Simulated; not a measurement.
# GaAs: Sn on a Ga site, part 2 of 3

Aim: make a Sn on a Ga site in a supercell of 32 atoms of GaAs, relax it, in the charges +1, 0, and find its formation energy, moment and surroundings.

DFT PBEsol, scalar-relativistic, plane waves, PAW.

**5. Screening of the host, by linear response**

Contents of input.yaml:

```yaml
crystal:
  lattice:
    - [0.0, 2.8289764101, 2.8289764101]
    - [2.8289764101, 0.0, 2.8289764101]
    - [2.8289764101, 2.8289764101, 0.0]
  atoms:
    - { symbol: Ga, position: [0.0, 0.0, 0.0] }
    - { symbol: As, position: [0.75, 0.75, 0.75] }
basis:
  ecutwfc: 420
kpoints:
  mp_grid: { grid: [8, 8, 8] }
hamiltonian:
  xc: pbesol
scf:
  occupations: { method: fixed }
output: {}
phonons:
  method: dfpt
  dielectric: true
  rigid_motions: translations
```

Command:

```bash
dft run input.yaml --threads 4 --pin off --max-ram 8192MiB --backend cpu --events-out ev --progress --plain --runs-dir out
```

The log of the run:

```text
Warning: RAYON_NUM_THREADS=4 ignored (pool sized by the plan → 4); use --threads N
Engine: dft, x86_64-unknown-linux-gnu
Pseudopotentials: kind: paw
Pseudopotential: Ga, paw, valence charge 13, recommended cutoff 420 eV (normal), Ga.paw
Pseudopotential: As, paw, valence charge 15, recommended cutoff 420 eV (normal), As.paw
Functional definition: PBEsol
  exchange = pbesol_x
  correlation = pbesol_c
Crystal: 2 atoms, lattice volume = 45.281 Å³
Basis set: ecut = 420 eV, 893 PW (Γ), exchange–correlation on 54×54×54 points (8 copies of the dense FFT grid, shifted against one another)
Bands: 18, of which v1, the nominal top of the filled ones, is band 14 counted from 1 (13 counted from 0)
Symmetry: 24 space group operations
k-points: 95 of 512 (irreducible under 4 space group operations, time reversal used)
Non-local potential: Ga, projectors of the file, l = 0: 2, l = 1: 2, l = 2: 3, l = 3: 1
Non-local potential: As, projectors of the file, l = 0: 2, l = 1: 2, l = 2: 3, l = 3: 1
PAW form: soft (Blöchl's): semilocal exchange-correlation on the pseudo side does not see the compensation charge
PAW frozen core: Ga, regenerated for the run's functional, and the local potential with it (the file was generated under x = pbe(κ = 0.804, μ = 0.2195149727645171), c = pbe(β = 0.06672455060314922))
PAW frozen core: As, regenerated for the run's functional, and the local potential with it (the file was generated under x = pbe(κ = 0.804, μ = 0.2195149727645171), c = pbe(β = 0.06672455060314922))
PAW one-centre angular grid: Ga, 590 points (default); XC on 64 Gauss nodes
PAW one-centre angular grid: As, 590 points (default); XC on 64 Gauss nodes
Initial density: superposition of atomic densities (neutral atoms: chi_scale 0, normalization atom), corrected by the library's trained network
Initial wavefunctions: pseudopotential atomic-orbital guess
Functional: x = pbesol(κ = 0.804, μ = 0.12345679012345678), c = pbesol(β = 0.046)
SCF iter   1: F=—  HF=-8556.857989 eV  |F-HF|=—  |Δ(HF+E_count)|=         —  Δρ=3.22e-3  dr2=7.66e-3  ethr=1.77e-3  ⟨swp⟩=4.8  Hψ=7154  notcnv=0  defer=146
preconditioner: auto → none  [insulator: Δε(μ)=0.412 eV  Ē_g=15.391 eV  n_scr=14 (ndim 8)  ℏωp=23.4 eV  f_vac=0.089  ε∞_Penn≈3.3]
SCF iter   2: F=—  HF=-8556.854833 eV  |F-HF|=—  |Δ(HF+E_count)|=   3.16e-3  Δρ=1.17e-3  dr2=5.98e-4  ethr=2.74e-5  ⟨swp⟩=2.3  Hψ=3253  notcnv=0  defer=179
SCF iter   3: F=—  HF=-8556.854849 eV  |F-HF|=—  |Δ(HF+E_count)|=   1.64e-5  Δρ=4.39e-4  dr2=9.05e-5  ethr=2.13e-6  ⟨swp⟩=2.0  Hψ=2765  notcnv=0  defer=180
SCF iter   4: F=—  HF=-8556.854852 eV  |F-HF|=—  |Δ(HF+E_count)|=   2.17e-6  Δρ=2.09e-4  dr2=1.21e-5  ethr=3.23e-7  ⟨swp⟩=2.0  Hψ=2695  notcnv=0  defer=178
SCF iter   5: F=—  HF=-8556.854853 eV  |F-HF|=—  |Δ(HF+E_count)|=   1.40e-6  Δρ=3.92e-5  dr2=3.89e-7  ethr=4.34e-8  ⟨swp⟩=2.0  Hψ=2565  notcnv=0
SCF iter   6: F=—  HF=-8556.854855 eV  |F-HF|=—  |Δ(HF+E_count)|=   1.94e-6  Δρ=3.53e-6  dr2=4.23e-9  ethr=1.39e-9  ⟨swp⟩=2.0  Hψ=2075  notcnv=0
SCF iter   7: F=—  HF=-8556.854855 eV  |F-HF|=—  |Δ(HF+E_count)|=  7.29e-10  Δρ=9.99e-7  dr2=2.32e-10  ethr=1.51e-11  ⟨swp⟩=2.0  Hψ=3040  notcnv=0
SCF iter   8: F=-8556.854855 eV  HF=-8556.854855 eV  |F-HF|=9.09e-12  |Δ(HF+E_count)|=  4.38e-10  Δρ=1.82e-7  dr2=7.01e-12  ethr=1.00e-12  ⟨swp⟩=6.9  Hψ=9097  notcnv=0
SCF 1 converged in 8 iterations: F = -8556.854855 eV  dr2 = 7.01e-12
DFPT response loops at Γ: preconditioner auto → none (the input reference at scf.mixing.eps_inf says where Resta's filter doesn't serve); β = 0.50; Broyden in place of MSR1
── the response to a field inside a basis, on 10×10×10 k-points: an SCF that follows is theirs, and a resumed run solves both again ──
Bands: 15, of which v1, the nominal top of the filled ones, is band 14 counted from 1 (13 counted from 0)
k-points: 110
[... 2 lines left out ...]
Eigensolver: Dense (110 Hₖ)
[... 5 lines left out ...]
SCF 1 converged in 4 iterations: F = -8556.858071 eV  dr2 = 1.07e-8
DFPT response loops at Γ: mixed as the last ones told, above
WARN: field response: ε∞ stands inside a basis, on 10×10×10 points; the force constants stand on the 8×8×8 k-mesh, whose period is 8.69 times the interband length at k = (0.0000, 0.0000, 0.0000), direct gap 0.425 eV, under 14: take them and everything formed from them as unconverged, and compare with a denser kpoints.mp_grid
SCF converged after 8 iterations
Free energy (F): -8556.854855 eV
Harris-Foulkes:  -8556.854855 eV  (|F-HF|=9.09e-12)
Internal energy: -8556.854855 eV  (E = F + TS)
E sigma→0 (E₀):  -8556.854855 eV
Fermi energy:    8.020788 eV
--- Per-component energies (eV) ---
  E_band       = -316.933918
  E_kinetic    = 219.371060
  E_local      = -3922.182427  (includes V_loc(G=0)·N_el)
  E_nonlocal   = -242.275850
  E_hartree    = 1973.089683
  E_xc         = -147.221760
  E_vxc        = -137.405957  (∫ρ·V_xc dr)
  E_paw        = -3742.765553  (= ΣΔE_a)
  E_vpaw       = -180.619794  (= ΣTr[D̂ρ^β])
  E_aug_tail   = -0.000137  (compensation charges beyond the density's cutoff)
  E_ewald      = -2696.699278
  E_core_change = 1.829407  (= ΣΔE_core)
  E_smearing   = -0.000000  (= −TS)
  E_closure    = 0.000000  (closes the sum)
  Σ components = -8556.854855   (vs F -8556.854855, Δ=0.00e0)
--- Band table (eV; the first three rows and the last of 95) ---
  k-point 0: bands = ["-27.1444", "-27.1444", "-27.1444", "-27.1345", "-27.1345", "-6.7612", "-6.7612", "-6.7612", "-6.6825", "-6.6825", "-4.7156", "8.0208", "8.0208", "8.0208", "8.4453", "11.7196", "11.7196", "11.7196"]
  k-point 1: bands = ["-27.1444", "-27.1443", "-27.1443", "-27.1345", "-27.1345", "-6.7750", "-6.7577", "-6.7577", "-6.6827", "-6.6827", "-4.5328", "6.0304", "7.7839", "7.7839", "9.5473", "12.0677", "12.0677", "12.1537"]
  k-point 2: bands = ["-27.1443", "-27.1440", "-27.1440", "-27.1344", "-27.1344", "-6.8050", "-6.7499", "-6.7499", "-6.6822", "-6.6822", "-4.0227", "3.8596", "7.3415", "7.3415", "9.3986", "12.5825", "12.5825", "13.8836"]
  k-point 94: bands = ["-27.1442", "-27.1438", "-27.1426", "-27.1347", "-27.1339", "-6.8611", "-6.7298", "-6.7170", "-6.6932", "-6.6789", "-2.1554", "1.3827", "4.4634", "4.6550", "12.6043", "12.6495", "13.3586", "13.9717"]
--- Phonons (Γ-DFPT): 2 representative perturbations + reference, on 95 of 512 k-points (Σ response iterations 6) ---
  k mesh reduced under 4 symmetry operations, with k and −k counted as one. Each operation leaves every solved perturbation unchanged. A smaller set is not considered because the run solves the response to a homogeneous field
  ASR residual: 1.811e-5 → 0.000e0 eV/Å²; symmetrization residual: 9.595e-6 eV/Å²
  ASR residual per site (eV/Å²): 1.81e-5 5.58e-6
  Γ frequencies (cm⁻¹): 0.00 0.00 0.00 262.89 262.89 262.89
  ε∞ (high-frequency dielectric tensor):
       14.247463     0.000000     0.000000
        0.000000    14.247463     0.000000
        0.000000     0.000000    14.247463
  ε⁰ (static dielectric tensor: ions relaxed, cell fixed):
       16.195214     0.000000     0.000000
        0.000000    16.195214     0.000000
        0.000000     0.000000    16.195214
  ε⁰ − ε∞ (ionic part):
        1.947751     0.000000     0.000000
        0.000000     1.947751    -0.000000
        0.000000    -0.000000     1.947751
  softest optical mode at Γ: 262.89 cm⁻¹; the repairs (sum rule, projections) moved no ω² at Γ by more than (0.54 cm⁻¹)²
  Born effective charges Z* (e; rows j = field, columns β = displacement):
    site 0:
         2.11509    0.00000    0.00000
        -0.00000    2.11509    0.00000
        -0.00000   -0.00000    2.11509
    site 1:
        -2.11509   -0.00000   -0.00000
         0.00000   -2.11509   -0.00000
         0.00000    0.00000   -2.11509
  Z* charge neutrality: 3.860e-5 e pre-enforcement
  solved inside a basis spanned on kpoints, on 10×10×10 k-points transformed towards the longest dipole: ε∞ is read to err by 4.1e-2, Z* by 1.6e-2 e (field_mesh: kpoints solves on kpoints); Z* is corrected for what the basis lacks
  optical modes at Γ without the LO–TO term, one row a degenerate level:
      ω (cm⁻¹)  modes    IR ((D/Å)²/amu)
        262.89      3             8.5736
  optical modes at Γ + LO–TO along q̂ = [1.0000, 0.0000, 0.0000]:
      ω (cm⁻¹)  modes    IR ((D/Å)²/amu)
        262.89      2             5.7157
        280.28      1             2.8579
  optical modes at Γ + LO–TO along q̂ = [0.0000, 1.0000, 0.0000]:
      ω (cm⁻¹)  modes    IR ((D/Å)²/amu)
        262.89      2             5.7157
        280.28      1             2.8579
  optical modes at Γ + LO–TO along q̂ = [0.0000, 0.0000, 1.0000]:
      ω (cm⁻¹)  modes    IR ((D/Å)²/amu)
        262.89      2             5.7157
        280.28      1             2.8579
```

Wall time 27 s (4 threads of Intel Xeon at 2.70GHz, shared host); peak memory 0.74 GiB.

The static tensor (mean 16.20) goes into the defect inputs, where it screens the image charges.

**6. Host supercell without the defect**

Contents of input.yaml:

```yaml
crystal:
  lattice:
    - [5.6579528202, 5.6579528202, -5.6579528202]
    - [-5.6579528202, -5.6579528202, -5.6579528202]
    - [-5.6579528202, 5.6579528202, 5.6579528202]
  atoms:
    - { symbol: Ga, position: [0.25, 0.0, 0.75] }
    - { symbol: Ga, position: [0.5, 0.75, 0.75] }
    - { symbol: Ga, position: [0.75, 0.5, 0.75] }
    - { symbol: Ga, position: [0.75, 0.0, 0.25] }
    - { symbol: Ga, position: [0.0, 1.0, 0.0] }
    - { symbol: Ga, position: [0.25, 0.75, 0.0] }
    - { symbol: Ga, position: [0.5, 0.5, 0.0] }
    - { symbol: Ga, position: [0.75, 0.25, 0.0] }
    - { symbol: Ga, position: [0.0, 0.25, 0.75] }
    - { symbol: Ga, position: [0.5, 0.0, 0.5] }
    - { symbol: Ga, position: [0.75, 0.75, 0.5] }
    - { symbol: Ga, position: [0.0, 0.75, 0.25] }
    - { symbol: Ga, position: [0.25, 0.5, 0.25] }
    - { symbol: Ga, position: [0.5, 0.25, 0.25] }
    - { symbol: Ga, position: [0.0, 0.5, 0.5] }
    - { symbol: Ga, position: [0.25, 0.25, 0.5] }
    - { symbol: As, position: [0.25, 0.0, 0.0] }
    - { symbol: As, position: [0.5, 0.75, 0.0] }
    - { symbol: As, position: [0.75, 0.5, 0.0] }
    - { symbol: As, position: [0.75, 0.0, 0.5] }
    - { symbol: As, position: [0.0, 0.0, 0.25] }
    - { symbol: As, position: [0.25, 0.75, 0.25] }
    - { symbol: As, position: [0.5, 0.5, 0.25] }
    - { symbol: As, position: [0.75, 0.25, 0.25] }
    - { symbol: As, position: [0.0, 0.25, 0.0] }
    - { symbol: As, position: [0.5, 0.0, 0.75] }
    - { symbol: As, position: [0.75, 0.75, 0.75] }
    - { symbol: As, position: [0.0, 0.75, 0.5] }
    - { symbol: As, position: [0.25, 0.5, 0.5] }
    - { symbol: As, position: [0.5, 0.25, 0.5] }
    - { symbol: As, position: [0.0, 0.5, 0.75] }
    - { symbol: As, position: [0.25, 0.25, 0.75] }
basis:
  ecutwfc: 420
  xc_grid: 2
kpoints:
  mp_grid: { grid: [3, 3, 3], shift: [0.0, 0.0, 0.0] }
hamiltonian:
  xc: pbesol
scf:
  occupations: { method: gaussian, width: 0.02 }
output:
  forces: true
  stress: true
  eigenvalues: true
  write_density: true
  write_potential: true
  elf: true
  volumetric_format: npy
```

Command:

```bash
dft run input.yaml --threads 4 --pin off --max-ram 8192MiB --backend cpu --events-out ev --progress --plain --runs-dir out
```

The log of the run (excerpt; [...] marks lines left out):

```text
Warning: RAYON_NUM_THREADS=4 ignored (pool sized by the plan → 4); use --threads N
[...]
[... 4 set-up lines as earlier in the session ...]
[...]
Crystal: 32 atoms, lattice volume = 724.499 Å³
[...]
  atom   4  Ga    -0.00000000     0.00000000    -0.00000000
  atom   5  Ga    -0.00000000     0.00000000     0.00000000
  atom   6  Ga    -0.00000000     0.00000000     0.00000000
  atom   7  Ga    -0.00000000    -0.00000000    -0.00000000
  atom   8  Ga    -0.00000000     0.00000000     0.00000000
[...]
--- Stress (GPa, compression-positive) ---
        0.021984      -0.000000      -0.000000
        0.000000       0.021984       0.000000
       -0.000000       0.000000       0.021984
  P = ⅓ Tr σ = 0.0220 GPa (0.220 kbar)
--- Band table (eV) ---
[...]
```

Run time: 44 s. Hardware: 4 threads of Intel Xeon at 2.70GHz, shared host; peak memory 3.3 GiB.

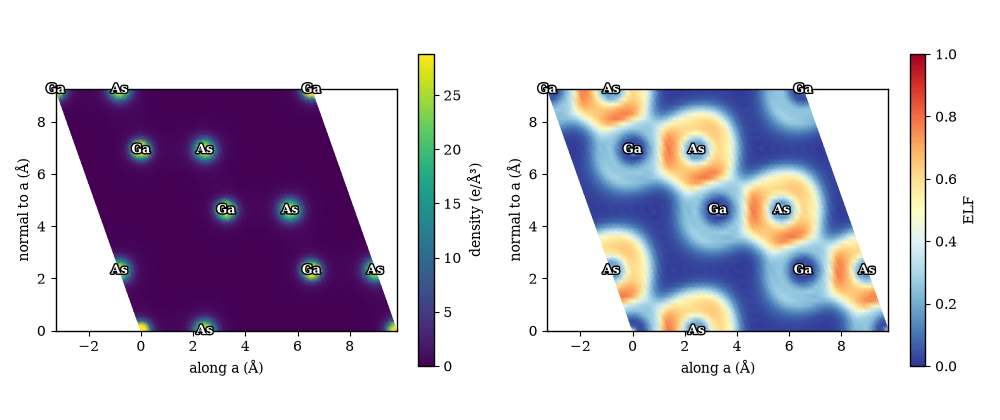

Density (left) and ELF (right) in a lattice plane of the grid's cell (edges 9.80 and 9.80 Å, at 0.000 of the third edge), which holds Ga and As. Only atoms in the plane are labelled; the density scale stops at 28.80 e/Å³. Both are smooth fields of the valence electrons: close to the nuclei they are not physical.

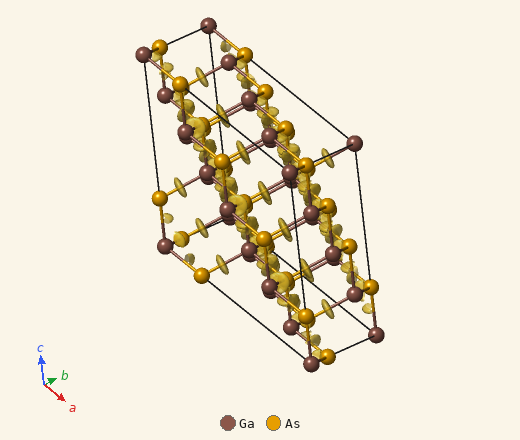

Surface of ELF = 0.73, drawn in one cell.

Outside the cores ELF peaks at 0.79 on the As–Ga line, 1.1 Å from As.

The supercell's rows, in vectors of the relaxed cell: -1 -1 3; -1 -1 -1; 3 -1 -1.

**7. Setting up the defect**

The atom at (0.250, 0.000, 0.750) of the supercell is replaced. A small random displacement (spread 0.06 Å) lets the symmetry of the site break. Its neighbours are 4 As at 2.45 Å.

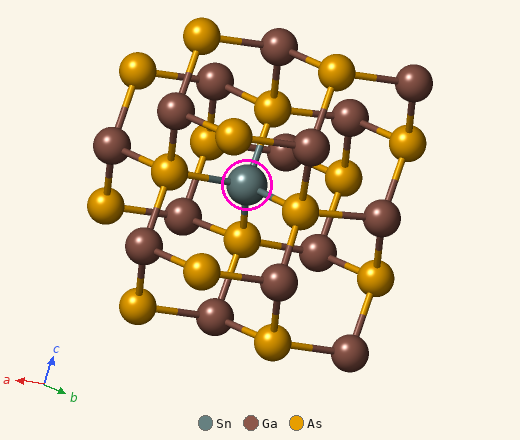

The defect cell at the start, seen from a free direction (tin teal, gallium brown, arsenic amber). The defect atom is ringed. Each atom of the cell is drawn once, in a box centred on the defect.

**8. Relaxing the defect, charge 0**

input.yaml: that of step 6 with these lines changed.

```diff
@@ -6,3 +6,3 @@
   atoms:
-    - { symbol: Ga, position: [0.25, 0.0, 0.75] }
+    - { symbol: Sn, position: [0.2364393081, -0.012928594, 0.737745789], spin: 0.2 }
     - { symbol: Ga, position: [0.5, 0.75, 0.75] }
@@ -22,3 +22,3 @@
     - { symbol: Ga, position: [0.25, 0.25, 0.5] }
-    - { symbol: As, position: [0.25, 0.0, 0.0] }
+    - { symbol: As, position: [0.2451014153, -0.0037933791, -0.0061210039], spin: 0.2 }
     - { symbol: As, position: [0.5, 0.75, 0.0] }
@@ -31,5 +31,5 @@
     - { symbol: As, position: [0.0, 0.25, 0.0] }
-    - { symbol: As, position: [0.5, 0.0, 0.75] }
+    - { symbol: As, position: [0.503641357, 0.0042516516, 0.7493353351], spin: 0.2 }
     - { symbol: As, position: [0.75, 0.75, 0.75] }
-    - { symbol: As, position: [0.0, 0.75, 0.5] }
+    - { symbol: As, position: [0.0121308762, 0.7671552702, 0.513011129], spin: 0.2 }
     - { symbol: As, position: [0.25, 0.5, 0.5] }
@@ -37,3 +37,11 @@
     - { symbol: As, position: [0.0, 0.5, 0.75] }
-    - { symbol: As, position: [0.25, 0.25, 0.75] }
+    - { symbol: As, position: [0.2443250857, 0.2322677398, 0.7316030157], spin: 0.2 }
+  host:
+    lattice:
+      - [0.0, 2.8289764101, 2.8289764101]
+      - [2.8289764101, 0.0, 2.8289764101]
+      - [2.8289764101, 2.8289764101, 0.0]
+    atoms:
+      - { symbol: Ga, position: [0.0, 0.0, 0.0] }
+      - { symbol: As, position: [0.75, 0.75, 0.75] }
 basis:
@@ -49,4 +57,8 @@
   forces: true
-  stress: true
+  stress: false
   eigenvalues: true
+  populations: true
+  charged_corrections:
+    defect_position: [0.25, 0.0, 0.75]
+    epsilon: [[16.1952, 0.0, 0.0], [0.0, 16.1952, 0.0], [0.0, 0.0, 16.1952]]
   write_density: true
@@ -55 +67,7 @@
   volumetric_format: npy
+magnetization:
+  spin_polarized: true
+relax:
+  adjacent_minimum: "off"
+  f_tol: 0.025
+  max_steps: 45
```

Command:

```bash
dft run input.yaml --threads 4 --pin off --max-ram 8192MiB --backend cpu --events-out ev --progress --plain --runs-dir out
```

The log of the run (excerpt; [...] marks lines left out):

```text
Warning: RAYON_NUM_THREADS=4 ignored (pool sized by the plan → 4); use --threads N
[...]
[... 1 set-up line as earlier in the session ...]
Pseudopotential: Sn, paw, valence charge 14, recommended cutoff 420 eV (normal), Sn.paw
[... 3 set-up lines as earlier in the session ...]
[...]
Crystal: 32 atoms, lattice volume = 724.499 Å³
[...]
WARN: the starting moments were not kept: the SCF closed with an absolute magnetisation of 5.0e-4 μB, where they sum to 1 μB in size (5 sites). That is at most 0.1 of that sum. Measured as dr2_m measures the in/out step, that magnetisation stands 2.2e-9 eV from none, at or under the [...]
relax step   2: F+E_penalty+E_count = -139114.61842065 eV  Δ(F+E_penalty+E_count) = -1.535e0 eV  max|allowed force component| = 1.073e0 eV/Å  Δτ_max = 0.1947 Å  (6 SCF iters, dr2 threshold 1.00e-4 eV, accepted)
[...]
spin=Collinear: Kerker preconditioning applied to the charge; magnetization (m = ρ↑ − ρ↓) channel mixes plain (no charge-response kernel on spin).
[...]
spin=Collinear: Resta preconditioning applied to the charge; magnetization (m = ρ↑ − ρ↓) channel mixes plain (no charge-response kernel on spin).
SCF iter   4: F=—  HF=-139114.857295 eV  |F-HF|=—  |Δ(HF+E_count)|=   3.53e-4  Δρ=1.04e-4 (↑9.33e-5 ↓1.04e-4)  dr2=4.03e-4  dr2_m=7.79e-6  M=-0.026 μB ∫|m|=0.028 μB  β_m=0.79  ethr=6.58e-7  ⟨swp⟩=2.0  Hψ=10532  notcnv=0  defer=1048
```

**9. The log goes on: Sn on a Ga site (a), charge +0, atoms relaxed at the host's cell**

Output, continued (excerpt; [...] marks lines left out):

```text
SCF iter   5: F=—  HF=-139114.857258 eV  |F-HF|=—  |Δ(HF+E_count)|=   3.74e-5  Δρ=4.33e-5 (↑4.33e-5 ↓4.31e-5)  dr2=8.88e-5  dr2_m=7.37e-7  M=-0.020 μB ∫|m|=0.021 μB  β_m=0.75  ethr=8.96e-8  ⟨swp⟩=2.0  Hψ=12915  notcnv=0  defer=1048
[...]
  atom   2  Ga    -0.00048712    -0.00073079     0.00523760
  atom   3  Ga    -0.00058069    -0.00090212     0.00069226
  atom   4  Ga    -0.00066741    -0.00057492    -0.00017913
  atom   5  Ga     0.00001824    -0.00252875    -0.00070992
  atom   6  Ga     0.00395623     0.00002883    -0.00022917
  atom   7  Ga     0.00050609     0.00482991    -0.00074843
  atom   8  Ga    -0.00375722    -0.00018623     0.00030927
[...]
--- Band table (eV; the first three rows and the last of 28) ---
[...]
```

**10. The log goes on: Sn on a Ga site (a), charge +0, atoms relaxed at the host's cell**

The log, continued (excerpt; [...] marks lines left out):

```text
[...]
--- Relaxed structure (4 steps of the walk, 4 accepted, 0 SCFs on fresh bases) ---
  F+E_penalty+E_count = -139114.86920232 eV   max|allowed force component| = 5.238e-3 eV/Å
  atoms:
    - { symbol: Sn, position: [0.24973507445930648, -0.0005117896772551811, 0.7492612963213285] }
    - { symbol: Ga, position: [0.500789079614873, 0.7452155015592767, 0.749252826465505] }
[...]
    - { symbol: As, position: [0.24971128406039678, 0.26603107833640594, 0.7491878902481438] }
--- Löwdin populations: 32 sites ---
  site symbol       q [e]    m [muB]
     0     Sn     13.5476    -0.0000
     1     Ga     12.9775    -0.0000
     2     Ga     12.9791    -0.0000
     3     Ga     12.9791    -0.0000
     4     Ga     12.9774    -0.0000
     5     Ga     12.9775    -0.0000
     6     Ga     12.9774    -0.0000
     7     Ga     12.9774    -0.0000
```

(Continued in part 3 of 3.)
